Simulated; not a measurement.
# GaAs: C on an As site, part 2 of 4

What does a C on an As site cost in GaAs, and how do its neighbours move? It is set in a cell of 32 host atoms, in the charges 0, -1.

DFT LDA, scalar-relativistic, plane waves, PAW.

## 6. The gap over the whole zone of the host

The input, input.yaml:

```yaml
crystal:
  lattice:
    - [0.0, 2.8016907953, 2.8016907953]
    - [2.8016907953, 0.0, 2.8016907953]
    - [2.8016907953, 2.8016907953, 0.0]
  atoms:
    - { symbol: Ga, position: [0.0, 0.0, 0.0] }
    - { symbol: As, position: [0.75, 0.75, 0.75] }
basis:
  ecutwfc: 420
  xc_grid: 2
kpoints:
  mp_grid: { grid: [12, 12, 12] }
  band_path: { path: [VBM, CBM], npoints: 2 }
hamiltonian:
  xc: lda
scf:
  occupations: { method: gaussian, width: 0.02 }
output:
  forces: true
  stress: true
  eigenvalues: true
```

Launch:

```
> dft run input.yaml --threads 4 --pin off --max-ram 8192MiB --backend cpu --events-out ev --progress --plain --runs-dir out
```

Output, cut to the lines that bear on the results:

```text
[...]
SCF converged after 6 iterations
Free energy (F): -8481.297564 eV
[...]
E sigma→0 (E₀):  -8481.297564 eV
Fermi energy:    8.481527 eV
[...]
--- Forces (eV/Å), atoms counted from 1 ---
  atom   1  Ga    -0.00000000     0.00000000     0.00000000
  atom   2  As     0.00000000    -0.00000000    -0.00000000
[...]
--- Stress (GPa, compression-positive) ---
       -0.005718       0.000000       0.000000
       -0.000000      -0.005718       0.000000
       -0.000000       0.000000      -0.005718
  P = ⅓ Tr σ = -0.0057 GPa (-0.057 kbar)
--- Band table (eV; the first three rows and the last of 72) ---
  k-point 0: bands = ["-27.0885", "-27.0885", "-27.0885", "-27.0775", "-27.0775", "-6.7097", "-6.7097", "-6.7097", "-6.6249", "-6.6249", "-4.7399", "8.2379", "8.2379", "8.2379", "8.7242", "11.9334", "11.9334", "11.9334"]
[...]
```

Wall time 2.7 s (4 threads of Arm Neoverse V1, shared host); peak memory 0.39 GiB.

Valence top (0.000, 0.000, 0.000), conduction bottom (0.000, 0.000, 0.000) in fractional k; the gap is 0.486 eV.

## 7. Screening of the host, by linear response

The input, input.yaml:

```yaml
crystal:
  lattice:
    - [0.0, 2.8016907953, 2.8016907953]
    - [2.8016907953, 0.0, 2.8016907953]
    - [2.8016907953, 2.8016907953, 0.0]
  atoms:
    - { symbol: Ga, position: [0.0, 0.0, 0.0] }
    - { symbol: As, position: [0.75, 0.75, 0.75] }
basis:
  ecutwfc: 420
kpoints:
  mp_grid: { grid: [8, 8, 8] }
hamiltonian:
  xc: lda
scf:
  occupations: { method: fixed }
output: {}
phonons:
  method: dfpt
  dielectric: true
  rigid_motions: translations
```

Launch:

```
> dft run input.yaml --threads 4 --pin off --max-ram 8192MiB --backend cpu --events-out ev --progress --plain --runs-dir out
```

Output:

```text
Warning: RAYON_NUM_THREADS=4 ignored (pool sized by the plan → 4); use --threads N
[... 7 set-up lines as earlier in the session ...]
Crystal: 2 atoms, lattice volume = 43.984 Å³
Basis set: ecut = 420 eV, 869 PW (Γ), exchange–correlation on 54×54×54 points (8 copies of the dense FFT grid, shifted against one another)
Bands: 18, of which v1, the nominal top of the filled ones, is band 14 counted from 1 (13 counted from 0)
[... 1 set-up line as earlier in the session ...]
k-points: 95 of 512 (irreducible under 4 space group operations, time reversal used)
[... 10 set-up lines as earlier in the session ...]
SCF iter   1: F=—  HF=-8481.295364 eV  |F-HF|=—  |Δ(HF+E_count)|=         —  Δρ=5.04e-3  dr2=7.10e-3  ethr=1.77e-3  ⟨swp⟩=4.8  Hψ=7277  notcnv=0  defer=162
preconditioner: auto → none  [insulator: Δε(μ)=0.459 eV  Ē_g=15.599 eV  n_scr=14 (ndim 8)  ℏωp=23.8 eV  f_vac=0.078  ε∞_Penn≈3.3]
SCF iter   2: F=—  HF=-8481.292458 eV  |F-HF|=—  |Δ(HF+E_count)|=   2.91e-3  Δρ=2.51e-3  dr2=1.04e-3  ethr=2.54e-5  ⟨swp⟩=2.9  Hψ=3915  notcnv=0  defer=180
SCF iter   3: F=—  HF=-8481.292387 eV  |F-HF|=—  |Δ(HF+E_count)|=   7.05e-5  Δρ=6.91e-4  dr2=1.85e-4  ethr=3.71e-6  ⟨swp⟩=2.0  Hψ=2765  notcnv=0  defer=180
SCF iter   4: F=—  HF=-8481.292309 eV  |F-HF|=—  |Δ(HF+E_count)|=   7.88e-5  Δρ=2.57e-4  dr2=1.24e-5  ethr=6.60e-7  ⟨swp⟩=2.0  Hψ=2765  notcnv=0  defer=180
SCF iter   5: F=—  HF=-8481.292304 eV  |F-HF|=—  |Δ(HF+E_count)|=   4.68e-6  Δρ=1.56e-5  dr2=8.78e-8  ethr=4.42e-8  ⟨swp⟩=2.0  Hψ=2197  notcnv=0  defer=1
SCF iter   6: F=—  HF=-8481.292303 eV  |F-HF|=—  |Δ(HF+E_count)|=   6.27e-7  Δρ=4.12e-6  dr2=3.92e-9  ethr=3.14e-10  ⟨swp⟩=2.0  Hψ=2579  notcnv=0
SCF iter   7: F=—  HF=-8481.292303 eV  |F-HF|=—  |Δ(HF+E_count)|=  8.79e-10  Δρ=4.73e-7  dr2=4.82e-11  ethr=1.00e-12  ⟨swp⟩=5.9  Hψ=10262  notcnv=0
SCF iter   8: F=-8481.292303 eV  HF=-8481.292303 eV  |F-HF|=1.82e-12  |Δ(HF+E_count)|=  4.18e-11  Δρ=4.46e-8  dr2=4.95e-13  ethr=1.00e-12  ⟨swp⟩=5.4  Hψ=7441  notcnv=0
SCF 1 converged in 8 iterations: F = -8481.292303 eV  dr2 = 4.95e-13
DFPT response loops at Γ: preconditioner auto → none (the input reference at scf.mixing.eps_inf says where Resta's filter doesn't serve); β = 0.50; Broyden in place of MSR1
── the response to a field inside a basis, on 10×10×10 k-points: an SCF that follows is theirs, and a resumed run solves both again ──
Bands: 15, of which v1, the nominal top of the filled ones, is band 14 counted from 1 (13 counted from 0)
k-points: 110
[... 2 lines left out ...]
Eigensolver: Dense (110 Hₖ)
[... 5 lines left out ...]
SCF 1 converged in 4 iterations: F = -8481.295912 eV  dr2 = 1.53e-8
DFPT response loops at Γ: mixed as the last ones told, above
WARN: field response: ε∞ stands inside a basis, on 10×10×10 points; the force constants stand on the 8×8×8 k-mesh, whose period is 8.76 times the interband length at k = (0.0000, 0.0000, 0.0000), direct gap 0.485 eV, under 14: take them and everything formed from them as unconverged, and compare with a denser kpoints.mp_grid
SCF converged after 8 iterations
Free energy (F): -8481.292303 eV
Harris-Foulkes:  -8481.292303 eV  (|F-HF|=1.82e-12)
Internal energy: -8481.292303 eV  (E = F + TS)
E sigma→0 (E₀):  -8481.292303 eV
Fermi energy:    8.240420 eV
--- Per-component energies (eV) ---
  E_band       = -314.981720
  E_kinetic    = 220.951556
  E_local      = -3887.832306  (includes V_loc(G=0)·N_el)
  E_nonlocal   = -238.556982
  E_hartree    = 1958.306130
  E_xc         = -148.314450
  E_vxc        = -138.899835  (∫ρ·V_xc dr)
  E_paw        = -3666.687472  (= ΣΔE_a)
  E_vpaw       = -187.256344  (= ΣTr[D̂ρ^β])
  E_aug_tail   = -0.000107  (compensation charges beyond the density's cutoff)
  E_ewald      = -2722.962383
  E_core_change = 3.803710  (= ΣΔE_core)
  E_smearing   = -0.000000  (= −TS)
  E_closure    = 0.000000  (closes the sum)
  Σ components = -8481.292303   (vs F -8481.292303, Δ=0.00e0)
--- Band table (eV; the first three rows and the last of 95) ---
  k-point 0: bands = ["-27.0836", "-27.0836", "-27.0836", "-27.0725", "-27.0725", "-6.7114", "-6.7114", "-6.7114", "-6.6266", "-6.6266", "-4.7378", "8.2404", "8.2404", "8.2404", "8.7255", "11.9337", "11.9337", "11.9337"]
  k-point 1: bands = ["-27.0835", "-27.0834", "-27.0834", "-27.0725", "-27.0725", "-6.7266", "-6.7075", "-6.7075", "-6.6269", "-6.6269", "-4.5483", "6.2183", "7.9927", "7.9927", "9.8076", "12.2936", "12.2936", "12.4007"]
  k-point 2: bands = ["-27.0834", "-27.0831", "-27.0831", "-27.0724", "-27.0724", "-6.7596", "-6.6991", "-6.6991", "-6.6264", "-6.6264", "-4.0191", "3.9863", "7.5334", "7.5334", "9.6293", "12.8209", "12.8209", "14.1856"]
  k-point 94: bands = ["-27.0833", "-27.0828", "-27.0815", "-27.0727", "-27.0718", "-6.8195", "-6.6773", "-6.6637", "-6.6384", "-6.6230", "-2.0631", "1.4376", "4.5570", "4.7475", "12.8925", "12.9008", "13.6266", "14.2074"]
--- Phonons (Γ-DFPT): 2 representative perturbations + reference, on 95 of 512 k-points (Σ response iterations 6) ---
  k mesh reduced under 4 symmetry operations, with k and −k counted as one. Each operation leaves every solved perturbation unchanged. A smaller set is not considered because the run solves the response to a homogeneous field
  ASR residual: 4.531e-5 → 0.000e0 eV/Å²; symmetrization residual: 5.260e-6 eV/Å²
  ASR residual per site (eV/Å²): 4.53e-5 3.46e-5
  Γ frequencies (cm⁻¹): 0.00 0.00 0.00 268.90 268.90 268.90
  ε∞ (high-frequency dielectric tensor):
       14.004359     0.000000    -0.000000
        0.000000    14.004359     0.000000
       -0.000000     0.000000    14.004359
  ε⁰ (static dielectric tensor: ions relaxed, cell fixed):
       15.825606    -0.000000    -0.000000
       -0.000000    15.825606     0.000000
       -0.000000     0.000000    15.825606
  ε⁰ − ε∞ (ionic part):
        1.821247    -0.000000    -0.000000
       -0.000000     1.821247     0.000000
       -0.000000     0.000000     1.821247
  softest optical mode at Γ: 268.90 cm⁻¹; the repairs (sum rule, projections) moved no ω² at Γ by more than (0.55 cm⁻¹)²
  Born effective charges Z* (e; rows j = field, columns β = displacement):
    site 0:
         2.06185   -0.00000   -0.00000
        -0.00000    2.06185   -0.00000
        -0.00000    0.00000    2.06185
    site 1:
        -2.06185    0.00000    0.00000
         0.00000   -2.06185    0.00000
         0.00000   -0.00000   -2.06185
  Z* charge neutrality: 4.058e-5 e pre-enforcement
  solved inside a basis spanned on kpoints, on 10×10×10 k-points transformed towards the longest dipole: ε∞ is read to err by 4.0e-2, Z* by 1.6e-2 e (field_mesh: kpoints solves on kpoints); Z* is corrected for what the basis lacks
  optical modes at Γ without the LO–TO term, one row a degenerate level:
      ω (cm⁻¹)  modes    IR ((D/Å)²/amu)
        268.90      3             8.1474
  optical modes at Γ + LO–TO along q̂ = [1.0000, 0.0000, 0.0000]:
      ω (cm⁻¹)  modes    IR ((D/Å)²/amu)
        268.90      2             5.4316
        285.86      1             2.7158
  optical modes at Γ + LO–TO along q̂ = [0.0000, 1.0000, 0.0000]:
      ω (cm⁻¹)  modes    IR ((D/Å)²/amu)
        268.90      2             5.4316
        285.86      1             2.7158
  optical modes at Γ + LO–TO along q̂ = [0.0000, 0.0000, 1.0000]:
      ω (cm⁻¹)  modes    IR ((D/Å)²/amu)
        268.90      2             5.4316
        285.86      1             2.7158
```

It took 22 s on 4 threads of Arm Neoverse V1, shared host; peak memory 0.68 GiB.

The static tensor (mean 15.83) goes into the defect inputs, where it screens the image charges.

## 8. Host supercell without the defect

The input, input.yaml:

```yaml
crystal:
  lattice:
    - [5.6033815906, -5.6033815906, 5.6033815906]
    - [-5.6033815906, -5.6033815906, -5.6033815906]
    - [5.6033815906, 5.6033815906, -5.6033815906]
  atoms:
    - { symbol: Ga, position: [0.5, 0.75, 0.75] }
    - { symbol: Ga, position: [0.75, 0.75, 0.5] }
    - { symbol: Ga, position: [0.75, 0.5, 0.75] }
    - { symbol: Ga, position: [0.0, 0.75, 0.25] }
    - { symbol: Ga, position: [0.0, 0.5, 0.5] }
    - { symbol: Ga, position: [0.0, 0.25, 0.75] }
    - { symbol: Ga, position: [0.25, 0.75, 0.0] }
    - { symbol: Ga, position: [0.25, 0.5, 0.25] }
    - { symbol: Ga, position: [0.25, 0.25, 0.5] }
    - { symbol: Ga, position: [0.25, 0.0, 0.75] }
    - { symbol: Ga, position: [0.5, 0.5, 0.0] }
    - { symbol: Ga, position: [0.5, 0.25, 0.25] }
    - { symbol: Ga, position: [0.5, 0.0, 0.5] }
    - { symbol: Ga, position: [0.75, 0.25, 0.0] }
    - { symbol: Ga, position: [0.75, 0.0, 0.25] }
    - { symbol: Ga, position: [0.0, 0.0, 0.0] }
    - { symbol: As, position: [0.5, 0.0, 0.75] }
    - { symbol: As, position: [0.75, 0.0, 0.5] }
    - { symbol: As, position: [0.75, 0.75, 0.75] }
    - { symbol: As, position: [0.0, 0.0, 0.25] }
    - { symbol: As, position: [0.0, 0.75, 0.5] }
    - { symbol: As, position: [0.0, 0.5, 0.75] }
    - { symbol: As, position: [0.25, 0.0, 0.0] }
    - { symbol: As, position: [0.25, 0.75, 0.25] }
    - { symbol: As, position: [0.25, 0.5, 0.5] }
    - { symbol: As, position: [0.25, 0.25, 0.75] }
    - { symbol: As, position: [0.5, 0.75, 0.0] }
    - { symbol: As, position: [0.5, 0.5, 0.25] }
    - { symbol: As, position: [0.5, 0.25, 0.5] }
    - { symbol: As, position: [0.75, 0.5, 0.0] }
    - { symbol: As, position: [0.75, 0.25, 0.25] }
    - { symbol: As, position: [0.0, 0.25, 0.0] }
basis:
  ecutwfc: 420
  xc_grid: 2
kpoints:
  mp_grid: { grid: [1, 1, 1], shift: [0.0, 0.0, 0.0] }
hamiltonian:
  xc: lda
scf:
  occupations: { method: gaussian, width: 0.02 }
output:
  forces: true
  stress: true
  eigenvalues: true
```

Launch:

```
> dft run input.yaml --threads 4 --pin off --max-ram 8192MiB --backend cpu --events-out ev --progress --plain --runs-dir out
```

Output, cut to the lines that bear on the results:

```text
Warning: RAYON_NUM_THREADS=4 ignored (pool sized by the plan → 4); use --threads N
[...]
[... 4 set-up lines as earlier in the session ...]
[...]
Crystal: 32 atoms, lattice volume = 703.737 Å³
[...]
  atom   4  Ga    -0.00000000     0.00000000    -0.00000000
  atom   5  Ga    -0.00000000     0.00000000    -0.00000000
  atom   6  Ga    -0.00000000    -0.00000000    -0.00000000
  atom   7  Ga    -0.00000000    -0.00000000    -0.00000000
  atom   8  Ga    -0.00000000    -0.00000000    -0.00000000
[...]
--- Stress (GPa, compression-positive) ---
        0.382520      -0.000000      -0.000000
       -0.000000       0.382520      -0.000000
       -0.000000      -0.000000       0.382520
  P = ⅓ Tr σ = 0.3825 GPa (3.825 kbar)
--- Band table (eV) ---
[...]
```

It took 5.2 s on 4 threads of Arm Neoverse V1, shared host; peak memory 0.86 GiB.

The supercell's rows, in vectors of the relaxed cell: -1 3 -1; -1 -1 -1; -1 -1 3.

## 9. Setting up the defect

The atom at (0.500, 0.000, 0.750) of the supercell is replaced. A small random displacement (spread 0.06 Å) lets the symmetry of the site break. Its neighbours are 4 Ga at 2.43 Å.

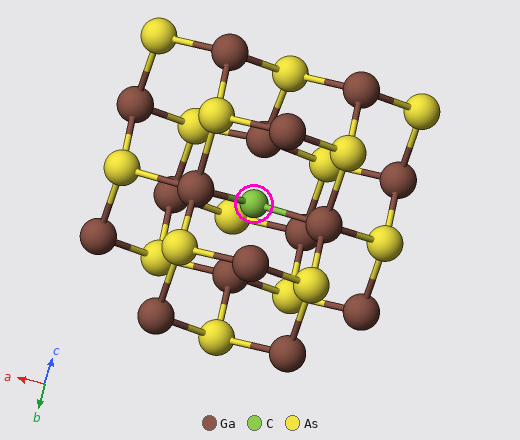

The defect cell at the start, seen from a free direction (gallium brown, carbon green, arsenic yellow). The defect atom is ringed. Each atom of the cell is drawn once, in a box centred on the defect.

## 10. Charge state 0

input.yaml, as its differences from that of step 8:

```diff
@@ -6,3 +6,3 @@
   atoms:
-    - { symbol: Ga, position: [0.5, 0.75, 0.75] }
+    - { symbol: Ga, position: [0.510898032, 0.7541259271, 0.761960741], spin: 0.2 }
     - { symbol: Ga, position: [0.75, 0.75, 0.5] }
@@ -15,10 +15,10 @@
     - { symbol: Ga, position: [0.25, 0.25, 0.5] }
-    - { symbol: Ga, position: [0.25, 0.0, 0.75] }
+    - { symbol: Ga, position: [0.249039705, 0.0072918816, 0.7468418919], spin: 0.2 }
     - { symbol: Ga, position: [0.5, 0.5, 0.0] }
     - { symbol: Ga, position: [0.5, 0.25, 0.25] }
-    - { symbol: Ga, position: [0.5, 0.0, 0.5] }
-    - { symbol: Ga, position: [0.75, 0.25, 0.0] }
+    - { symbol: Ga, position: [0.4954382973, -0.003942905, 0.4948726672], spin: 0.2 }
+    - { symbol: Ga, position: [0.7358387267, 0.2517556327, -0.0124943509], spin: 0.2 }
     - { symbol: Ga, position: [0.75, 0.0, 0.25] }
     - { symbol: Ga, position: [0.0, 0.0, 0.0] }
-    - { symbol: As, position: [0.5, 0.0, 0.75] }
+    - { symbol: C, position: [0.5006879246, 0.0039852167, 0.760682286], spin: 0.2 }
     - { symbol: As, position: [0.75, 0.0, 0.5] }
@@ -38,2 +38,10 @@
     - { symbol: As, position: [0.0, 0.25, 0.0] }
+  host:
+    lattice:
+      - [0.0, 2.8016907953, 2.8016907953]
+      - [2.8016907953, 0.0, 2.8016907953]
+      - [2.8016907953, 2.8016907953, 0.0]
+    atoms:
+      - { symbol: Ga, position: [0.0, 0.0, 0.0] }
+      - { symbol: As, position: [0.75, 0.75, 0.75] }
 basis:
@@ -49,3 +57,13 @@
   forces: true
-  stress: true
+  stress: false
   eigenvalues: true
+  populations: true
+  charged_corrections:
+    defect_position: [0.5, 0.0, 0.75]
+    epsilon: [[15.8256, 0.0, 0.0], [0.0, 15.8256, 0.0], [0.0, 0.0, 15.8256]]
+magnetization:
+  spin_polarized: true
+relax:
+  adjacent_minimum: "off"
+  f_tol: 0.025
+  max_steps: 45
```

Launch:

```
> dft run input.yaml --threads 4 --pin off --max-ram 8192MiB --backend cpu --events-out ev --progress --plain --runs-dir out
```

Output, cut to the lines that bear on the results:

```text
Warning: RAYON_NUM_THREADS=4 ignored (pool sized by the plan → 4); use --threads N
[...]
[... 2 set-up lines as earlier in the session ...]
Pseudopotential: C, paw, valence charge 4, recommended cutoff 420 eV (normal), C.paw
[... 2 set-up lines as earlier in the session ...]
[...]
Crystal: 32 atoms, lattice volume = 703.737 Å³
[...]
spin=Collinear: Resta preconditioning applied to the charge; magnetization (m = ρ↑ − ρ↓) channel mixes plain (no charge-response kernel on spin).
[...]
SCF iter   6: F=-131162.746599 eV  HF=-131162.746599 eV  |F-HF|=6.66e-9  |Δ(HF+E_count)|=   4.42e-9  Δρ=4.99e-7 (↑4.71e-7 ↓4.99e-7)  dr2=6.38e-9  dr2_m=7.12e-11  M=0.995 μB ∫|m|=1.059 μB  ethr=1.19e-11  ⟨swp⟩=2.0  Hψ=1424  notcnv=0
[...]
```

[end of part 2 of 4]
